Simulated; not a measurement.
# CaF (SMILES [F][Ca]) at 6 levels

We compute a comparison of 6 runs (U-wB97X/STO-3G, UHSE06/STO-3G, UPBE/STO-3G, UPBE0/STO-3G, UCCSDT(Q)/STO-3G, UCCSD/STO-3G) of CaF. 

The results are computed with an electronic-structure code.

39 further runs of the same task are left out: 2 that didn't finish, 37 set aside as unsound or not needed.

**Experimental background.**

CaF is a diatomic radical with a ²Σ⁺ ground state. Millimetre and submillimetre absorption by the gas, made by reacting metal vapour with fluorine atoms, gives a compiled rotational constant B₀ of 10.2675 GHz for the main isotopologue [7]. This constant includes zero-point vibration; the equilibrium constant is larger by roughly 0.04 GHz. A compiled equilibrium bond length of 1.967 Å from ultraviolet spectroscopy [4] is too long, by roughly 0.015 Å, to agree with this rotational constant.

Compiled energies for separation into Ca and F are 125 kcal/mol [6] and 127 kcal/mol [5]. Zero-point energy places the dissociation energy at 0 K roughly 0.8 kcal/mol below the depth of the potential well. The compiled enthalpy of formation of the gas is −65.0 kcal/mol at 298.15 K and −64.76 kcal/mol at 0 K [1].

The compiled electronic g-values, expressed as differences from 2, are (20 ± 5) × 10⁻⁴ parallel to the axis and (0 ± 10) × 10⁻⁴ perpendicular to it [3]; they probably come from molecules isolated in a solid matrix, not from the free gas. Because the reference is 2, the parallel value agrees with that of the free electron.

In the lowest level of A ²Π₁/₂ (v′ = 0), the ¹⁹F hyperfine interval between F = 1 and F = 0 is 4.8 ± 1.1 MHz, obtained by fitting a model to laser-induced fluorescence measured over a range of intensities in a pulsed supersonic beam [2].

Sources

[1] a printed reference work, on thermochemical properties of cadmium and calcium compounds
[2] "Lifetime of the A(v'=0) state and Franck-Condon factor of the A-X(0-0) transition of CaF measured by the saturation of laser-induced fluorescence" (2008, arXiv:0809.1150)
[3] a printed reference work, on relativistic calculation of molecular electronic g-tensors
[4] a printed reference work, on gas-phase structures of small inorganic molecules
[5] a printed reference work, on bond energies and atomization of binary compounds
[6] a printed reference work, on flame atomization and dissociation of metal compounds
[7] a printed reference work, on millimeter-wave rotational spectroscopy of metal-containing small molecules

This is context; the session makes no direct comparison.

### 1 The molecule

CaF has 2 atoms, charge 0, and is taken as a doublet. SMILES: `[F][Ca]`. The Ca2–F1 distance was set to 3.706 Å, away from the relaxed value.

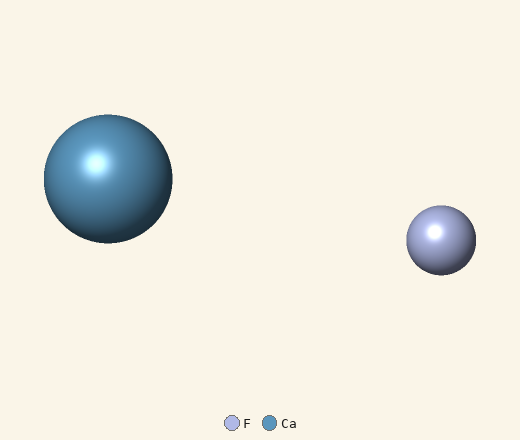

Viewed from a chosen angle; fluorine light blue, calcium blue.

### 2 A single-point energy at U-wB97X/STO-3G (run 1)

Input file molecule.yaml:

```yaml
crystal:
  periodic: [false, false, false]
  atoms:
    - {symbol: F, position_ang: [0.000000, 0.000000, -1.852950]}
    - {symbol: Ca, position_ang: [0.000000, 0.000000, 1.852950]}
basis:
  gaussian: {orbitals: STO-3G}
magnetization: {spin_polarized: true, initial_magnetization: 1}
hamiltonian: {xc: {name: wB97X}}
accuracy: high
```

Command:

```bash
$ dft run molecule.yaml --threads 1 --pin off --max-ram 2610MiB --events-out events.jsonl --progress --plain --runs-dir runs
```

The log of the run:

```text
Warning: RAYON_NUM_THREADS=1 ignored (pool sized by the plan → 1); use --threads N
Functional definition: wB97X
  name "wB97X"
  parameter omega = 0.3/bohr
  parameter cx = 0.157706
  parameter cx1 = 0.726479
  parameter cx2 = 1.04760
  parameter cx3 = -5.70635
  parameter cx4 = 13.2794
  parameter css1 = -4.33879
  parameter css2 = 18.2308
  parameter css3 = -31.7430
  parameter css4 = 17.2901
  parameter cos1 = 2.37031
  parameter cos2 = -11.3995
  parameter cos3 = 6.58405
  parameter cos4 = -3.78132
  exchange = spin_sum(e_x_unif_sr(omega)*poly(b97_u_x, 1 - cx, cx1, cx2, cx3, cx4)) + cx*exact_x_sr(omega)
      + exact_x_lr(omega)
  correlation = spin_sum(e_c_pw_same_spin*poly(b97_u_same, 1, css1, css2, css3, css4))
      + integral(e_c_pw_opposite_spin*poly(b97_u_opposite, 1, cos1, cos2, cos3, cos4))
331 factors; integrals over basis functions are off by at most 1.8e-7 eV
126 factors; integrals over basis functions are off by at most 1.1e-9 eV
mean field evaluation 1: about -20917.1601 eV, gradient 1.2e1 eV
mean field evaluation 2: about -20612.8527 eV, gradient 4.9e1 eV
mean field evaluation 4: about -20917.0769 eV, gradient 1.1e1 eV
mean field evaluation 8: about -20925.6652 eV, gradient 1.2e-1 eV
mean field evaluation 16: about -20925.6700 eV, gradient 1.9e-8 eV
mean field evaluation 32: about -20925.6829 eV, gradient 1.0e-2 eV
mean field -20925.68476560 eV, -769.0047311971 hartree, gradient 1.2e-8 eV, S^2 0.750130; 3 other end points of the search recorded, 0 dependent functions left out
reference -20925.68476387 eV, -769.0047311337 hartree; 15, 14 occupied and 3, 4 virtual orbitals, 331 factors
Total energy: -20925.68476387 eV, -769.0047311337 hartree
```

It took 41 s on 1 thread of Arm Neoverse V1, shared host; peak memory 0.43 GiB.

### 3 The energy at UHSE06/STO-3G (run 2)

Input file input.yaml:

```yaml
basis:
  gaussian:
    orbitals: STO-3G
crystal:
  periodic: [false, false, false]
  atoms:
    - {symbol: F, position_ang: [0.000000, 0.000000, -1.852950]}
    - {symbol: Ca, position_ang: [0.000000, 0.000000, 1.852950]}
accuracy: high
hamiltonian:
  xc: {name: HSE06}
magnetization:
  spin_polarized: true
  initial_magnetization: 1
```

Command:

```bash
$ dft run input.yaml --threads 1 --pin off --max-ram 2610MiB --events-out events.jsonl --progress --plain --runs-dir runs
```

The log of the run:

```text
Warning: RAYON_NUM_THREADS=1 ignored (pool sized by the plan → 1); use --threads N
Functional definition: HSE06
  name "HSE06"
  parameter a = 0.25
  parameter omega = 0.11/bohr
  exchange = pbe_x - a*pbe_x_sr(omega) + a*exact_x_sr(omega)
  correlation = pbe_c
331 factors; integrals over basis functions are off by at most 1.8e-7 eV
59 factors; integrals over basis functions are off by at most 1.3e-9 eV
mean field evaluation 1: about -20910.0898 eV, gradient 1.1e1 eV
mean field evaluation 2: about -20599.4632 eV, gradient 3.0e1 eV
mean field evaluation 4: about -20910.2633 eV, gradient 3.0e1 eV
mean field evaluation 8: about -20910.3686 eV, gradient 3.0e1 eV
mean field evaluation 16: about -20918.7492 eV, gradient 2.5e-4 eV
mean field evaluation 32: about -20918.7517 eV, gradient 1.2e-2 eV
mean field -20918.75161066 eV, -768.7499424528 hartree, gradient 1.8e-8 eV, S^2 0.750737; 5 other end points of the search recorded, 0 dependent functions left out
reference -20918.75161272 eV, -768.7499425283 hartree; 15, 14 occupied and 3, 4 virtual orbitals, 331 factors
Total energy: -20918.75161272 eV, -768.7499425283 hartree
```

It took 12 s on 1 thread of Arm Neoverse V1, shared host; peak memory 0.13 GiB.

Runs 3 to 5 aren't shown in full; the table further down has their settings and results.

### 4 A single-point energy at UCCSD/STO-3G (run 6)

Input file run.yaml:

```yaml
crystal:
  periodic: [false, false, false]
  atoms:
    - {symbol: F, position_ang: [0.000000, 0.000000, -1.852950]}
    - {symbol: Ca, position_ang: [0.000000, 0.000000, 1.852950]}
basis:
  gaussian: {orbitals: STO-3G}
total_charge: 0
magnetization: {spin_polarized: true, initial_magnetization: 1}
correlation: {method: ccsd, frozen_orbitals: {Ca: 5, F: 1}}
accuracy: high
scf: {omitted_lower_state_checks: [cluster_reference, increment]}
```

Command:

```bash
$ dft run run.yaml --threads 1 --pin off --max-ram 2610MiB --events-out events.jsonl --progress --plain --runs-dir runs
```

The log of the run, cut to the lines that bear on the results:

```text
Warning: RAYON_NUM_THREADS=1 ignored (pool sized by the plan → 1); use --threads N
Functional definition: HF
  name "HF"
[...]
331 factors; integrals over basis functions are off by at most 1.8e-7 eV
[...]
mean field -20897.68536311 eV, -767.9757721343 hartree, gradient 2.7e-9 eV, S^2 0.750093; 14 other end points of the search recorded, 0 dependent functions left out
6 core orbitals not correlated: weight in the atoms' cores, before any rotation towards them, 1.000 or more for the frozen orbitals, at most 0.000 for the correlated occupied ones
reference -20897.68536311 eV, -767.9757721343 hartree; 9, 8 occupied and 3, 4 virtual orbitals, 331 factors
second order -0.54158244 eV of doubles, -0.00000000 eV of singles
cycle   1  -0.74402225 eV  change   -2.0e-1 eV  update   6.9e-2
[...]
cycle  27  -0.89156585 eV  change   1.5e-10 eV  update   1.6e-9
Total energy: -20898.57692895 eV, -768.0085365748 hartree
Checks for a lower state left out: cluster_reference, increment
```

It took 0.85 s on 1 thread of Arm Neoverse V1, shared host.

### 5 All runs side by side

| run | level | frozen core orbitals | energy (Eh) | ⟨S²⟩ | wall time |
| --- | --- | --- | --- | --- | --- |
| 1 | U-wB97X/STO-3G | – | -769.004731 | 0.750 | 41 s |
| 2 | UHSE06/STO-3G | – | -768.749943 | 0.751 | 12 s |
| 3 | UPBE/STO-3G | – | -768.655366 | 0.752 | 5.7 s |
| 4 | UPBE0/STO-3G | – | -768.761682 | 0.750 | 9 s |
| 5 | UCCSDT(Q)/STO-3G | 6 | -768.008733 | 0.750 | 4.2 s |
| 6 | UCCSD/STO-3G | 6 | -768.008537 | 0.750 | 0.85 s |

### 6 Outcome

| quantity | value |
| --- | --- |
| run 6: total energy | -768.00854 Eh |
| run 6: correlation energy (6 core orbitals frozen) | -32.8 mEh |
| run 6: ⟨S²⟩ of the reference determinant | 0.750 |
| run 6: T1 diagnostic | 0.001 |

**Reading.** Totals of different functionals can't be ranked against each other. In runs 1, 2, 3, 4, 5, 6 the basis is minimal, so the values are rough. All runs together took 73 s, the longest 41 s.
